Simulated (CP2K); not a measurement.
# CH3F (fluoromethane): a first try and a second

Aim: a single-point energy of CH3F (fluoromethane) at GFN2-xTB.

Program for the calculation: CP2K 2026.2.

3 further runs of the same task are left out: 1 that didn't finish, 2 set aside as unsound or not needed.

**What is known from experiment.**

The species is fluoromethane, a symmetric top of C₃ᵥ symmetry, and most of the values are compiled ones from reference works. The compiled geometry has a C–F bond of 1.383 Å, a C–H bond of 1.100 Å and an H–C–H angle of 110.6° [6]; a rounded C–F length of 139 pm is also tabulated [10]. Hard X-ray diffraction on the fluid near and above its critical point gave a C–F distance of 1.416 ± 0.008 Å, independent of density [9]. This distance, called an equilibrium one in the source, comes from a Debye-equation fit with a separate displacement parameter [9]. It exceeds the compiled 1.383 Å by 0.033 Å, about four times its stated uncertainty, and is unusually long for this molecule, so it is a poor reference for the free-molecule geometry. The rotational constant B, perpendicular to the symmetry axis, is 25536.12 MHz [8]. An older microwave value of 0.851204 cm⁻¹ [7] is about 0.07% lower on conversion; the former is preferred because it matches the well-established ground-state constant.

The C–F stretch ν₃ of the isolated monomer lies at 1048.6 cm⁻¹ in the infrared [13]. An older compiled value puts the CH₃ deformation ν₂ at 1468 cm⁻¹ [14], but this figure is closer to the degenerate deformation ν₅, which lies slightly above ν₂, so the assignment is doubtful. The electric dipole moment is given as 6.19 × 10⁻³⁰ C m [1], 1.85 D [2] and 1.858 D [3], which agree to within 0.01 D. The mean static polarisability, from the dielectric constant, is 3.30 × 10⁻⁴⁰ C² m² J⁻¹ [1].

Photoelectron spectroscopy gives an adiabatic ionisation energy of 12.54 eV and a vertical one of 13.05 eV for the 2e orbital [4]; another compilation has 12.47 eV for the first ionisation energy [5]. The vertical value is the one to set beside a calculation at the fixed geometry of the neutral molecule. Core-level binding energies from X-ray photoelectron spectroscopy are 293.6 ± 0.2 eV for C 1s and 692.4 ± 0.2 eV for F 1s [11]. The proton affinity is 598.9 kJ/mol [12], and the C–F bond strength, for dissociation into CH₃ and F, is 460 kJ/mol [10]. Relative to a static calculation, anharmonicity lowers the C–F stretch by roughly 20–30 cm⁻¹, zero-point energy lowers the bond strength by roughly 25 kJ/mol, and the dielectric polarisability includes a positive vibrational part beyond the electronic one.

The compiled ¹H NMR shifts of the methyl protons are 4.26 ppm [18], 4.3 ppm [17] and 4.5 ppm [16], and the geminal ²J(H–H) coupling is −9.6 Hz [15]; these are suited only to coarse comparison.

Sources

[1] a printed reference work, on molecular polarisabilities and hyperpolarisabilities of small molecules
[2] a printed reference work, on gas-phase electric dipole moments of small molecules
[3] a printed reference work, on permittivity and dipole moments of gases
[4] a printed reference work, on ionization energies of small gas-phase molecules
[5] a printed reference work, on gas-phase proton affinities and ionisation energies
[6] a printed reference work, on calculated and experimental geometries of small molecules
[7] a printed reference work, on microwave rotational spectroscopy of symmetric top molecules
[8] a printed reference work, on rotational energy levels of symmetric rotor molecules
[9] "The structure of fluid trifluoromethane and methylfluoride" (2000, arXiv:cond-mat/0006157)
[10] a printed reference work, on naming, properties and preparation of alkyl halides
[11] a printed reference work, on core-level binding energies of small gas molecules
[12] a printed reference work, on gas-phase proton affinities of small molecules
[13] a printed reference work, on infrared predissociation spectroscopy of size-selected molecular clusters
[14] a printed reference work, on photoelectron spectra of fluoromethanes and halogenated ethane
[15] a printed reference work, on geminal proton coupling constants in NMR spectroscopy
[16] a printed reference work, on proton NMR chemical shifts of organic groups
[17] a printed reference work, on proton NMR shifts, units and azeotrope tables
[18] a printed reference work, on proton NMR chemical shifts and substituent effects

The runs below aren't set against these values.

### Step 1. The molecule

CH3F: 5 atoms, total charge 0, spin state singlet. SMILES: `CF`. The shape is that of a PBE0-D4/def2-TZVP optimisation.

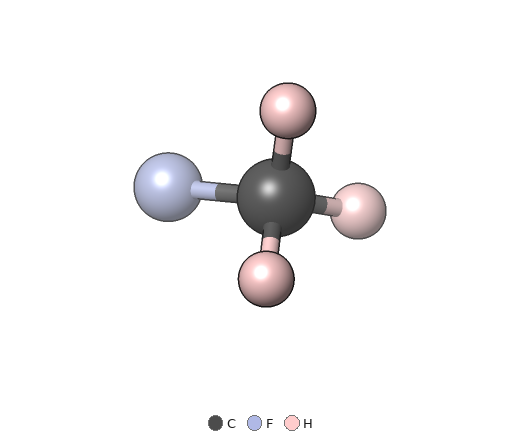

The structure, seen from a chosen angle (carbon dark grey, fluorine light blue, hydrogen pink).

### Step 2. Try one

gas.inp

```
&GLOBAL
 PROJECT gas
 RUN_TYPE ENERGY
 PRINT_LEVEL MEDIUM
&END

&FORCE_EVAL
 METHOD QS
 &DFT
  CHARGE 6
  &QS
   METHOD XTB
   EPS_DEFAULT 1.0E-10
   &XTB
    GFN_TYPE TBLITE
    &TBLITE
     METHOD GFN2
    &END
    CHECK_ATOMIC_CHARGES F
   &END
  &END
  ! cluster boundary conditions
  &POISSON
   PERIODIC NONE
   POISSON_SOLVER ANALYTIC
  &END
  &SCF
   SCF_GUESS ATOMIC
   EPS_SCF 1.0E-06
   MAX_SCF 51
   ADDED_MOS 8
   &DIAGONALIZATION
    ALGORITHM STANDARD
   &END
   &MIXING
    METHOD DIRECT_P_MIXING
    ALPHA 0.4
   &END
  &END
  ! extra output
  &PRINT
   &MOMENTS
    PERIODIC F
    REFERENCE COM
    MAX_MOMENT 1
   &END
   &MO ON
    ENERGIES T
    OCCUPATION_NUMBERS T
    NDIGITS 6
    &EACH
     QS_SCF 0
    &END
    ADD_LAST NUMERIC
   &END
   &HIRSHFELD OFF
   &END
  &END
 &END
 ! atoms, cell and kinds
 &SUBSYS
  &CELL
   ABC 12 11.5 11.8
   PERIODIC NONE
  &END
  &COORD
   C      5.861600     5.740150     5.798450
   F      7.006400     4.996750     5.622050
   H      4.993600     5.080350     5.732650
   H      5.807500     6.503250     5.018650
   H      5.892500     6.215750     6.781350
  &END
 &END
&END
```

Run with:

```sh
$ OMP_NUM_THREADS=1 cp2k.psmp -i gas.inp -o gas.out
```

Standard output:

```text
CP2K| version string:                                       CP2K version 2026.2
[...]
 GLOBAL| Method name                                                        CP2K
[...]
 GLOBAL| Run type                                                         ENERGY
[...]
                             - Atoms:                                          5
[...]
                             - Spherical basis functions:                     11
[...]
 Number of electrons:                                                          8
[...]
  *** SCF run converged in    28 steps ***
[...]
  Fermi energy:                                                -2.79596102312304
[...]
 TB_DIPOLE| Moment [Debye]        -11.87522873       7.71215041       1.82973914
 TB_DIPOLE| Derivative [a.u.]       0.00000000       0.00000000       0.00000000
[...]
 ENERGY| Total FORCE_EVAL ( QS ) energy [hartree]              0.893257988621826
[...]
```

Run time: 0.2 s. Hardware: 1 thread of Arm Neoverse V2, shared host.

### Step 3. Reading the log

The program ended normally, but the settings are unsound, so its numbers aren't properties of the molecule.

What is wrong: the charge typed isn't that of the species meant. To mend it: charge 0 in place of 6.

### Step 4. Try two

run.inp

```
&GLOBAL
 PROJECT run
 RUN_TYPE ENERGY
 PRINT_LEVEL MEDIUM
&END

&FORCE_EVAL
 METHOD QUICKSTEP
 &DFT
  &QS
   METHOD XTB
   EPS_DEFAULT 1.0E-10
   &XTB
    GFN_TYPE TBLITE
    &TBLITE
     METHOD GFN2
    &END
    CHECK_ATOMIC_CHARGES F
   &END
  &END
  &POISSON
   PERIODIC NONE
   POISSON_SOLVER ANALYTIC
  &END
  &SCF
   SCF_GUESS RANDOM
   EPS_SCF 1.0E-06
   MAX_SCF 89
   ADDED_MOS 8
   EPS_DIIS 0.01
   &DIAGONALIZATION
    ALGORITHM STANDARD
   &END
   &MIXING
    METHOD DIRECT_P_MIXING
    ALPHA 0.4
   &END
  &END
  &PRINT
   &MOMENTS
    PERIODIC F
    REFERENCE COM
    MAX_MOMENT 1
   &END
   &MO ON
    ENERGIES T
    OCCUPATION_NUMBERS T
    NDIGITS 6
    &EACH
     QS_SCF 0
    &END
    ADD_LAST NUMERIC
   &END
   &HIRSHFELD OFF
   &END
  &END
 &END
 &SUBSYS
  &CELL
   ABC 12 11.5 11.8
   PERIODIC NONE
  &END
  &COORD
   C      5.861600     5.740150     5.798450
   F      7.006400     4.996750     5.622050
   H      4.993600     5.080350     5.732650
   H      5.807500     6.503250     5.018650
   H      5.892500     6.215750     6.781350
  &END
 &END
&END
```

Run with:

```sh
$ OMP_NUM_THREADS=1 cp2k.psmp -i run.inp -o run.out
```

Standard output:

```text
CP2K| version string:                                       CP2K version 2026.2
[...]
 GLOBAL| Method name                                                        CP2K
[...]
 GLOBAL| Run type                                                         ENERGY
[...]
                             - Atoms:                                          5
[...]
                             - Spherical basis functions:                     11
[...]
 Number of electrons:                                                         14
[...]
  *** SCF run converged in    13 steps ***
[...]
  Fermi energy:                                                 0.01520342888249
[...]
 TB_DIPOLE| Moment [Debye]         -1.62974734       1.05826695       0.25114368
 TB_DIPOLE| Derivative [a.u.]       0.00000000       0.00000000       0.00000000
[...]
 ENERGY| Total FORCE_EVAL ( QS ) energy [hartree]             -8.393065936870284
[...]
```

Run time: 0.2 s. Hardware: 1 thread of Arm Neoverse V2, shared host.

### Step 5. Summary of results

At GFN2-xTB:

| quantity | value |
| --- | --- |
| total energy | -8.39307 Eh |
| dipole moment (from atomic charges alone) | 1.96 D |
| HOMO energy | -12.49 eV |
| LUMO energy | 1.33 eV |
| HOMO–LUMO gap | 13.81 eV |

The dipole comes from point charges on the atoms alone, without atomic dipoles, so it is partial.
